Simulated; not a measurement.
# Fe2B (I4/mcm): from the first guess to the electronic structure, part 2 of 2

Aim: bring Fe2B (I4/mcm) to zero pressure, then compute its bands, density of states and charges.

DFT PBE, scalar-relativistic, plane waves, PAW. The steps go on from the part before.

### Step 4. A single point with the electronic structure

The COD entry's cell or inner coordinates are ideal or old and differ from later refinements, so a difference from it is no clean test against experiment.

File input.yaml:

```yaml
crystal:
  lattice:
    - [-2.5244296714, 2.5244296714, 2.115923632]
    - [2.5244296714, -2.5244296714, 2.115923632]
    - [2.5244296714, 2.5244296714, -2.115923632]
  atoms:
    - { symbol: Fe, position: [0.1666557062, 0.6666557062, 0.8333114125], spin: 2.06 }
    - { symbol: Fe, position: [0.3333442938, 0.1666557062, 0.5], spin: 2.06 }
    - { symbol: Fe, position: [0.8333442938, 0.3333442938, 0.1666885875], spin: 2.06 }
    - { symbol: Fe, position: [0.6666557062, 0.8333442938, 0.5], spin: 2.06 }
    - { symbol: B, position: [0.75, 0.75, 0.0] }
    - { symbol: B, position: [0.25, 0.25, 0.0] }
basis:
  ecutwfc: 420
  ecutrho_ratio: 4
kpoints:
  mp_grid: { grid: [12, 12, 12] }
  band_path:
    path:
      - [[0.0, 0.0, 0.0], [0.0, 0.0, 0.5], [-0.5, 0.5, 0.5], [0.0, 0.0, 0.0], [0.42563596, 0.42563596, -0.42563596]]
      - [[-0.42563596, 0.57436404, 0.42563596], [-0.5, 0.5, 0.5]]
      - [[0.0, 0.0, 0.5], [0.25, 0.25, 0.25], [0.0, 0.5, 0.0], [0.0, 0.0, 0.0]]
    npoints: 14
hamiltonian:
  xc: pbe
scf:
  occupations: { method: gaussian, width: 0.05 }
  lower_state_search: "off"
  n_extra_bands: 30
output:
  forces: true
  stress: true
  eigenvalues: true
  populations: true
  dos: { projected: true, de: 0.02, nscf_kmesh: { grid: [18, 18, 18] } }
  bader: true
magnetization:
  spin_polarized: true
checkpoint:
  read: start.run
  write: ck
  compress: false
  write_wavefunctions: false
  write_every: 100000
```

The run starts from a saved state of the same cell, the folder start.run.

On the command line:

```console
dft run input.yaml --threads 4 --pin off --max-ram 10240MiB --backend cpu --events-out ev --progress --plain --runs-dir out
```

Standard output:

```text
Warning: checkpoint.read: spin seed differs: saved 29e51653efee…, current 2d80cb3ef9e1…; the loaded state replaces the seed-built initial guess (but the starting_ns of a DFT+U solve that opens without the state's occupation matrices), so the run may converge into the producing seed's basin, or, where the symmetry group that follows from this deck's starting moments and starting_ns does not hold the saved magnetisation, lose that magnetisation at its first build. Where atoms have moved since the state was saved, this difference can also decide whether moments are moved with them. A self-consistent run of this deck without the state starts from its starting moments and, under a DFT+U term, its starting_ns
Warning: RAYON_NUM_THREADS=4 ignored (pool sized by the plan → 4); use --threads N
scf.n_extra_bands = 30 over 35 filled bands (N_el = 70.0): the run solves 65 bands
Engine: dft, aarch64-unknown-linux-gnu
Pseudopotentials: kind: paw
Pseudopotential: Fe, paw, valence charge 16, recommended cutoff 420 eV (normal), Fe.paw
Pseudopotential: B, paw, valence charge 3, recommended cutoff 420 eV (normal), B.paw
Functional definition: PBE
  parameter kappa = 0.804
  parameter beta = 0.06672455060314922
  exchange = pbe_x(kappa = kappa, mu = beta*pi^2/3)
  correlation = pbe_c(beta = beta)
Crystal: 6 atoms, lattice volume = 53.937 Å³
Basis set: ecut = 420 eV, 1019 PW (Γ), exchange–correlation on 60×60×60 points (8 copies of the dense FFT grid, shifted against one another)
Bands: 65, of which v1, the nominal top of the filled ones, is band 35 counted from 1 (34 counted from 0)
Symmetry: 16 space group operations
Space group: I4/mcm (ITA 140), of the structure as read, at distance tolerance 3.8e-5 Å
Magnetic group: BNS 140.541 (UNI 1201), of the structure as read, at distance tolerance 3.8e-5 Å
k-points: 163 of 1728
Non-local potential: Fe, projectors of the file, l = 0: 3, l = 1: 2, l = 2: 3, l = 3: 1
Non-local potential: B, projectors of the file, l = 0: 2, l = 1: 2, l = 2: 1
PAW form: soft (Blöchl's): semilocal exchange-correlation on the pseudo side does not see the compensation charge
PAW one-centre angular grid: Fe, 590 points (default); XC on 64 Gauss nodes
PAW one-centre angular grid: B, 110 points (default); XC on 64 Gauss nodes
Initial density: read from a saved state, or passed on in memory by an earlier SCF of this step, an earlier step, the calling program or the single point that the run made first
Stability of the state it starts from, as read at its close in the collinear treatment: not read negative (Ritz values of 1 − χ₀K, real part plus size of imaginary part, from 0.95 to 1.8, by its mixing steps under the symmetry group of the SCF that read it); its run was given moments
Starting moments: Σ|m| = 8.24 μB on 4 of 6 sites; this step starts from the density that it was given
Initial wavefunctions: pseudopotential atomic-orbital guess
Functional: x = pbe(κ = 0.804, μ = 0.2195149727645171), c = pbe(β = 0.06672455060314922)
iter 1 solved again at ethr=1.58e-8 eV; its pass at ethr=3.10e-3 eV (dr2=1.10e-5 eV) is discarded
SCF iter   1: F=—  HF=-18235.652118 eV  |F-HF|=—  |Δ(HF+E_count)|=         —  Δρ=1.74e-7 (↑1.74e-7 ↓1.62e-7)  dr2=1.29e-11  dr2_m=3.72e-13  M=7.331 μB ∫|m|=8.188 μB  β_m=0.30  ethr=1.58e-8  ⟨swp⟩=4.3  Hψ=157590  notcnv=0  defer=2
eigensolver tolerance schedule: the retry pair's looser diagonalisation over-reported the residual by 855938.97 of it (diagonalisation noise at an unbounded share of the residual, at the tolerance the schedule requests for it); recorded, not acted on — ethr = c·dr2/N_el stays at c = 1.0e-1
preconditioner: auto → Kerker (q_TF=auto, 2.849 Å⁻¹)  [metal: Δε(μ)=0.008 eV  Ē_g=16.337 eV  σ=0.050 eV  W_gap=0.09  n_scr=16 (ndim 8)  ℏωp=31.2 eV  f_vac=0.000  D(μ)=4.11/eV (n_scr^D=46)]
spin=Collinear: Kerker preconditioning applied to the charge; magnetization (m = ρ↑ − ρ↓) channel mixes plain (no charge-response kernel on spin).
SCF iter   2: F=-18235.652118 eV  HF=-18235.652118 eV  |F-HF|=7.28e-12  |Δ(HF+E_count)|=   5.24e-7  Δρ=4.42e-8 (↑3.11e-8 ↓4.42e-8)  dr2=4.90e-13  dr2_m=3.37e-13  M=7.331 μB ∫|m|=8.188 μB  ethr=1.00e-12  ⟨swp⟩=7.8  Hψ=72994  notcnv=0
SCF 1 converged in 2 iterations: F = -18235.652118 eV  dr2 = 4.90e-13
NSCF: frozen V_eff on 115 k-points
NSCF: frozen V_eff on 480 k-points
SCF converged after 2 iterations
Magnetization: 7.3310 μB (38.6655 up, 31.3345 down)
Absolute magnetization: 8.1885 μB (∫|ρ↑−ρ↓|, with the PAW one-centre terms)
Spin contamination: 0.1387 ħ² per cell (⟨S²⟩ above its minimum at these occupations)
Per-site moments (μB) at R_I (Å): [(1.8772662113794034, 0.8904450836457978), (1.8772662113794032, 0.8904450836457978), (1.877266211379403, 0.8904450836457978), (1.8772662113794034, 0.8904450836457978), (-0.1187874011867702, 0.8728184981999998), (-0.11878740118677031, 0.8728184981999998)]
Free energy (F): -18235.652118 eV
Harris-Foulkes:  -18235.652118 eV  (|F-HF|=7.28e-12)
Internal energy: -18235.646983 eV  (E = F + TS)
E sigma→0 (E₀):  -18235.649551 eV
Entropy (-TS):   -0.005135 eV (-0.856 meV/atom)
Fermi energy:    18.825312 eV
--- Per-component energies (eV) ---
  E_band       = -784.141346
  E_kinetic    = 1507.382934
  E_local      = -8683.581765  (includes V_loc(G=0)·N_el)
  E_nonlocal   = 885.920641
  E_hartree    = 3692.651509
  E_xc         = -540.706010
  E_vxc        = -690.265301  (∫ρ·V_xc dr)
  E_paw        = -5615.489073  (= ΣΔE_a)
  E_vpaw       = -1188.904669  (= ΣTr[D̂ρ^β])
  E_aug_tail   = 0.003826  (compensation charges beyond the density's cutoff)
  E_ewald      = -9481.829047
  E_smearing   = -0.005135  (= −TS)
  E_closure    = -0.000000  (closes the sum)
  Σ components = -18235.652118   (vs F -18235.652118, Δ=0.00e0)
--- Forces (eV/Å), atoms counted from 1 ---
  atom   1  Fe    -0.00009625    -0.00009625     0.00000000
  atom   2  Fe    -0.00009625     0.00009625    -0.00000000
  atom   3  Fe     0.00009625     0.00009625     0.00000000
  atom   4  Fe     0.00009625    -0.00009625    -0.00000000
  atom   5  B     -0.00000000     0.00000000     0.00000000
  atom   6  B     -0.00000000     0.00000000     0.00000000
  max |Σ_I F_I| component: 9.71e-17 eV/Å
--- Stress (GPa, compression-positive) ---
       -0.013373       0.000000       0.000000
        0.000000      -0.013373      -0.000000
        0.000000      -0.000000      -0.014951
  P = ⅓ Tr σ = -0.0139 GPa (-0.139 kbar)
--- Band table (eV; the first three rows and the last of 326) ---
  k-point 0 ↑: bands = ["-69.4212", "-69.3757", "-69.3339", "-69.3339", "-35.5554", "-35.5554", "-35.5326", "-35.5326", "-35.5218", "-35.4845", "-35.4501", "-35.4201", "-35.3655", "-35.2672", "-35.1971", "-35.1971", "6.5311", "12.0569", "13.7556", "13.7835", "14.1635", "14.1635", "14.7076", "14.9451", "14.9451", "15.0788", "15.0788", "15.4722", "16.3024", "16.4764", "16.8083", "16.9948", "16.9948", "17.2460", "17.8318", "17.8318", "18.2212", "19.3002", "20.3989", "20.3989", "21.8263", "21.8263", "23.1682", "23.1921", "24.1270", "27.3219", "27.6409", "27.6409", "27.9820", "29.7854", "32.3953", "32.7352", "33.0162", "33.0162", "34.2842", "34.2842", "40.9212", "42.3052", "42.8438", "42.9412", "43.1789", "45.9680", "45.9680", "47.4591", "47.7708"]
  k-point 1 ↑: bands = ["-69.4201", "-69.3758", "-69.3349", "-69.3339", "-35.5579", "-35.5559", "-35.5354", "-35.5326", "-35.5187", "-35.4786", "-35.4523", "-35.4195", "-35.3619", "-35.2680", "-35.2014", "-35.1974", "6.6013", "12.0870", "13.5069", "13.5594", "14.3508", "14.3740", "14.7324", "14.8796", "14.9318", "15.0351", "15.0976", "15.4532", "16.3270", "16.4850", "16.8093", "16.9003", "16.9631", "17.3289", "17.8272", "17.8737", "18.2265", "19.2519", "20.0871", "20.4465", "21.7200", "21.7504", "23.2882", "23.3739", "24.4791", "26.9226", "27.7412", "28.1396", "28.3045", "29.8237", "31.4506", "31.4575", "33.9921", "34.1093", "34.1950", "34.3961", "40.3749", "42.2706", "42.7703", "43.0100", "43.0459", "45.6277", "46.3730", "47.4194", "47.4681"]
  k-point 2 ↑: bands = ["-69.4168", "-69.3760", "-69.3379", "-69.3339", "-35.5615", "-35.5560", "-35.5426", "-35.5326", "-35.5114", "-35.4665", "-35.4584", "-35.4169", "-35.3522", "-35.2704", "-35.2133", "-35.1982", "6.8064", "12.1745", "13.0345", "13.2670", "14.4384", "14.6052", "14.8030", "14.8954", "14.9066", "14.9468", "15.1511", "15.3817", "16.3912", "16.5334", "16.7518", "16.8081", "16.8734", "17.4519", "17.8150", "17.9716", "18.2402", "19.1698", "19.4858", "20.5248", "21.4469", "21.6019", "23.4368", "23.8260", "25.2541", "26.7634", "28.0357", "28.5550", "29.3102", "29.9349", "30.2995", "30.4726", "33.2435", "33.9742", "35.4328", "35.8801", "39.3029", "41.5827", "42.1604", "43.2608", "43.4919", "44.9519", "46.0616", "46.3788", "46.9562"]
  k-point 162 ↓: bands = ["-67.1043", "-67.1043", "-67.0908", "-67.0853", "-33.4505", "-33.4084", "-33.3436", "-33.3436", "-33.2629", "-33.2627", "-33.2423", "-33.0908", "-33.0458", "-33.0458", "-33.0187", "-33.0187", "9.1636", "11.7836", "12.3737", "12.3737", "14.1008", "15.3425", "15.3425", "15.6427", "16.4764", "17.2182", "17.5560", "17.5560", "17.5572", "17.5602", "18.3249", "18.7345", "18.9796", "18.9796", "19.5991", "20.1620", "20.1620", "20.1979", "20.5066", "20.5066", "20.6572", "21.9600", "25.9741", "25.9741", "27.7936", "29.5682", "30.4816", "30.4816", "30.7655", "31.8180", "32.3868", "32.3868", "35.8243", "35.9099", "36.9850", "36.9850", "38.3624", "40.0086", "40.3572", "40.3572", "40.4893", "40.9014", "42.7670", "43.5366", "43.9904"]
--- Löwdin populations: 6 sites ---
  site symbol       q [e]    m [muB]
     0     Fe     15.4866     1.9560
     1     Fe     15.4866     1.9560
     2     Fe     15.4866     1.9560
     3     Fe     15.4866     1.9560
     4      B      3.7399    -0.1985
     5      B      3.7399    -0.1985
  spilling = 0.008198 (of n_electrons = 70.000000)
--- Bader charges: 6 sites ---
  site symbol  charge [e]  shift [e]    m [muB]
     0     Fe      0.2806     0.0036     1.9139
     1     Fe      0.2806     0.0036     1.9139
     2     Fe      0.2806     0.0036     1.9139
     3     Fe      0.2806     0.0036     1.9139
     4      B     -0.5613     0.0072    -0.1623
     5      B     -0.5612     0.0072    -0.1623
  estimated error of the sums over rays = 4.7e-4 e
```

It took 70 s on 4 threads of Arm Neoverse V1, shared host; peak memory 1.8 GiB.

In short: volume 8.989 Å³/atom, pressure -0.01 GPa, no gap, moments in the atoms' spheres Fe 1.88; B -0.12 μB.

Band energies at the corners of the path (eV from the Fermi level), the three nearest on each side:

| point | filled | empty |
| --- | --- | --- |
| Γ ↑ | -0.99 -0.99 -0.60 | 0.47 1.57 1.57 |
| X ↑ | -0.66 -0.55 -0.36 | 0.72 1.31 1.67 |
| M ↑ | -0.28 -0.13 -0.13 | 1.64 6.45 6.45 |
| Z ↑ | -0.20 -0.20 -0.19 | 1.91 5.96 5.96 |
| Z0 ↑ | -0.20 -0.20 -0.19 | 1.91 5.96 5.96 |
| P ↑ | -0.58 -0.28 -0.28 | 3.43 3.43 5.67 |
| N ↑ | -0.67 -0.34 -0.34 | 2.11 2.11 6.12 |
| Γ ↓ | -0.80 -0.45 -0.26 | 0.19 0.19 0.53 |
| X ↓ | -0.50 -0.48 -0.03 | 0.14 0.32 1.04 |
| M ↓ | -1.26 -0.50 -0.09 | 0.15 0.15 0.77 |
| Z ↓ | -0.70 -0.05 -0.05 | 0.17 0.55 1.34 |
| Z0 ↓ | -0.70 -0.05 -0.05 | 0.17 0.55 1.34 |
| P ↓ | -2.01 -1.51 -1.51 | 0.15 0.15 0.62 |
| N ↓ | -1.90 -1.46 -1.46 | 0.06 0.06 0.84 |

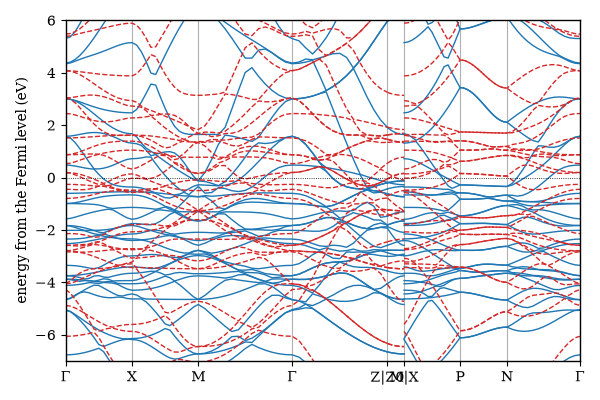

Bands along the path; spin up solid blue, spin down dashed red. Levels are joined in order of energy over 14 intervals a leg, so crossings can look like kinks. Deeper bands lie below the window.

Counts of states by energy window, in eV from the Fermi level:

| from | to | up | down | Fe 3d | B 2p |
| --- | --- | --- | --- | --- | --- |
| -7 | -6 | 0.88 | 0.67 | 0.46 | 0.64 |
| -6 | -5 | 1.35 | 0.91 | 1.05 | 0.76 |
| -5 | -4 | 2.06 | 1.12 | 2.00 | 0.82 |
| -4 | -3 | 5.49 | 1.96 | 5.72 | 1.20 |
| -3 | -2 | 2.76 | 3.89 | 5.63 | 0.52 |
| -2 | -1 | 4.26 | 2.49 | 6.26 | 0.20 |
| -1 | 0 | 3.83 | 2.32 | 5.72 | 0.19 |
| 0 | 1 | 1.24 | 3.64 | 4.34 | 0.32 |
| 1 | 2 | 0.98 | 4.06 | 4.32 | 0.50 |
| 2 | 3 | 0.56 | 1.42 | 1.27 | 0.49 |
| 3 | 4 | 0.66 | 0.89 | 0.69 | 0.61 |
| 4 | 5 | 0.78 | 0.81 | 0.49 | 0.56 |
| 5 | 6 | 1.07 | 1.01 | 0.46 | 0.72 |

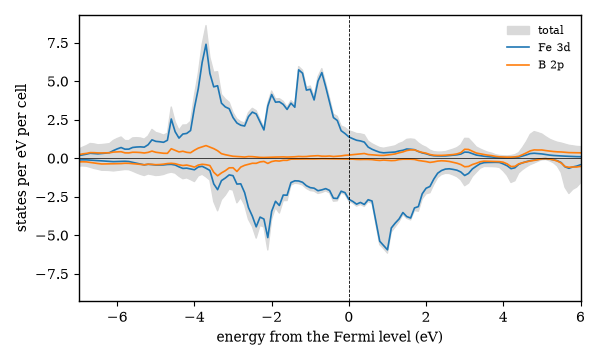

Total and projected density of states, spin up above the axis and spin down below, in bins of 0.1 eV; the range shown is -7 to 6 eV.

The projection uses the shells of the potentials' files: it has no valence p orbitals on Fe, so such weight is missing from the shares.

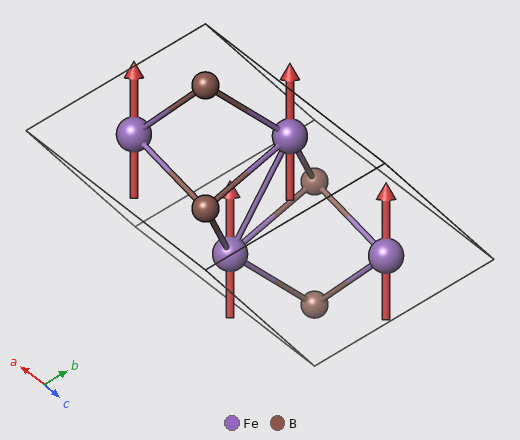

Spin moments on the atoms; the longest arrow is 1.88 μB, and the direction is arbitrary without spin–orbit coupling.

### Step 5. What came out

This closing draws on all 2 parts. Changes of volume or cell count from the first structure of part 1.

| quantity | value |
| --- | --- |
| space group | I4/mcm (No. 140) |
| conventional cell | a = 5.049 Å, b = 5.049 Å, c = 4.232 Å, α = 90.00°, β = 90.00°, γ = 90.00° |
| volume | 8.989 Å³/atom |
| pressure | -0.01 GPa |
| gap | none (metal) |
| states at the Fermi level | 4.6 per eV per cell |
| spin moments in spheres | Fe 1.88; B -0.12 μB |
| Bader charges | Fe +0.28; B -0.56 e |

**Reading.** From the first run shown, the volume went from 9.19 to 8.99 Å³/atom (-2.1 %) in one relaxation, where the pressure is zero within 0.01 GPa. Only this one magnetic order is considered here. There is no gap at this level of theory; the largest share of the states at the Fermi level is Fe 3d (90 % of the projected weight). Fe gives up the most charge, +0.28 e by Bader's partition. Measured lattice constant a of Fe2B: 5.1087 Å (a printed reference work, data compilation, original work of 1968). This calculation gives 5.049 Å (-1.2 %). The calculation is for 0 K without zero-point motion. Against the measured lattice constant c of Fe2B, 4.2497 Å (a printed reference work, data compilation, original work of 1968), the calculated 4.232 Å is off by -0.4 %.
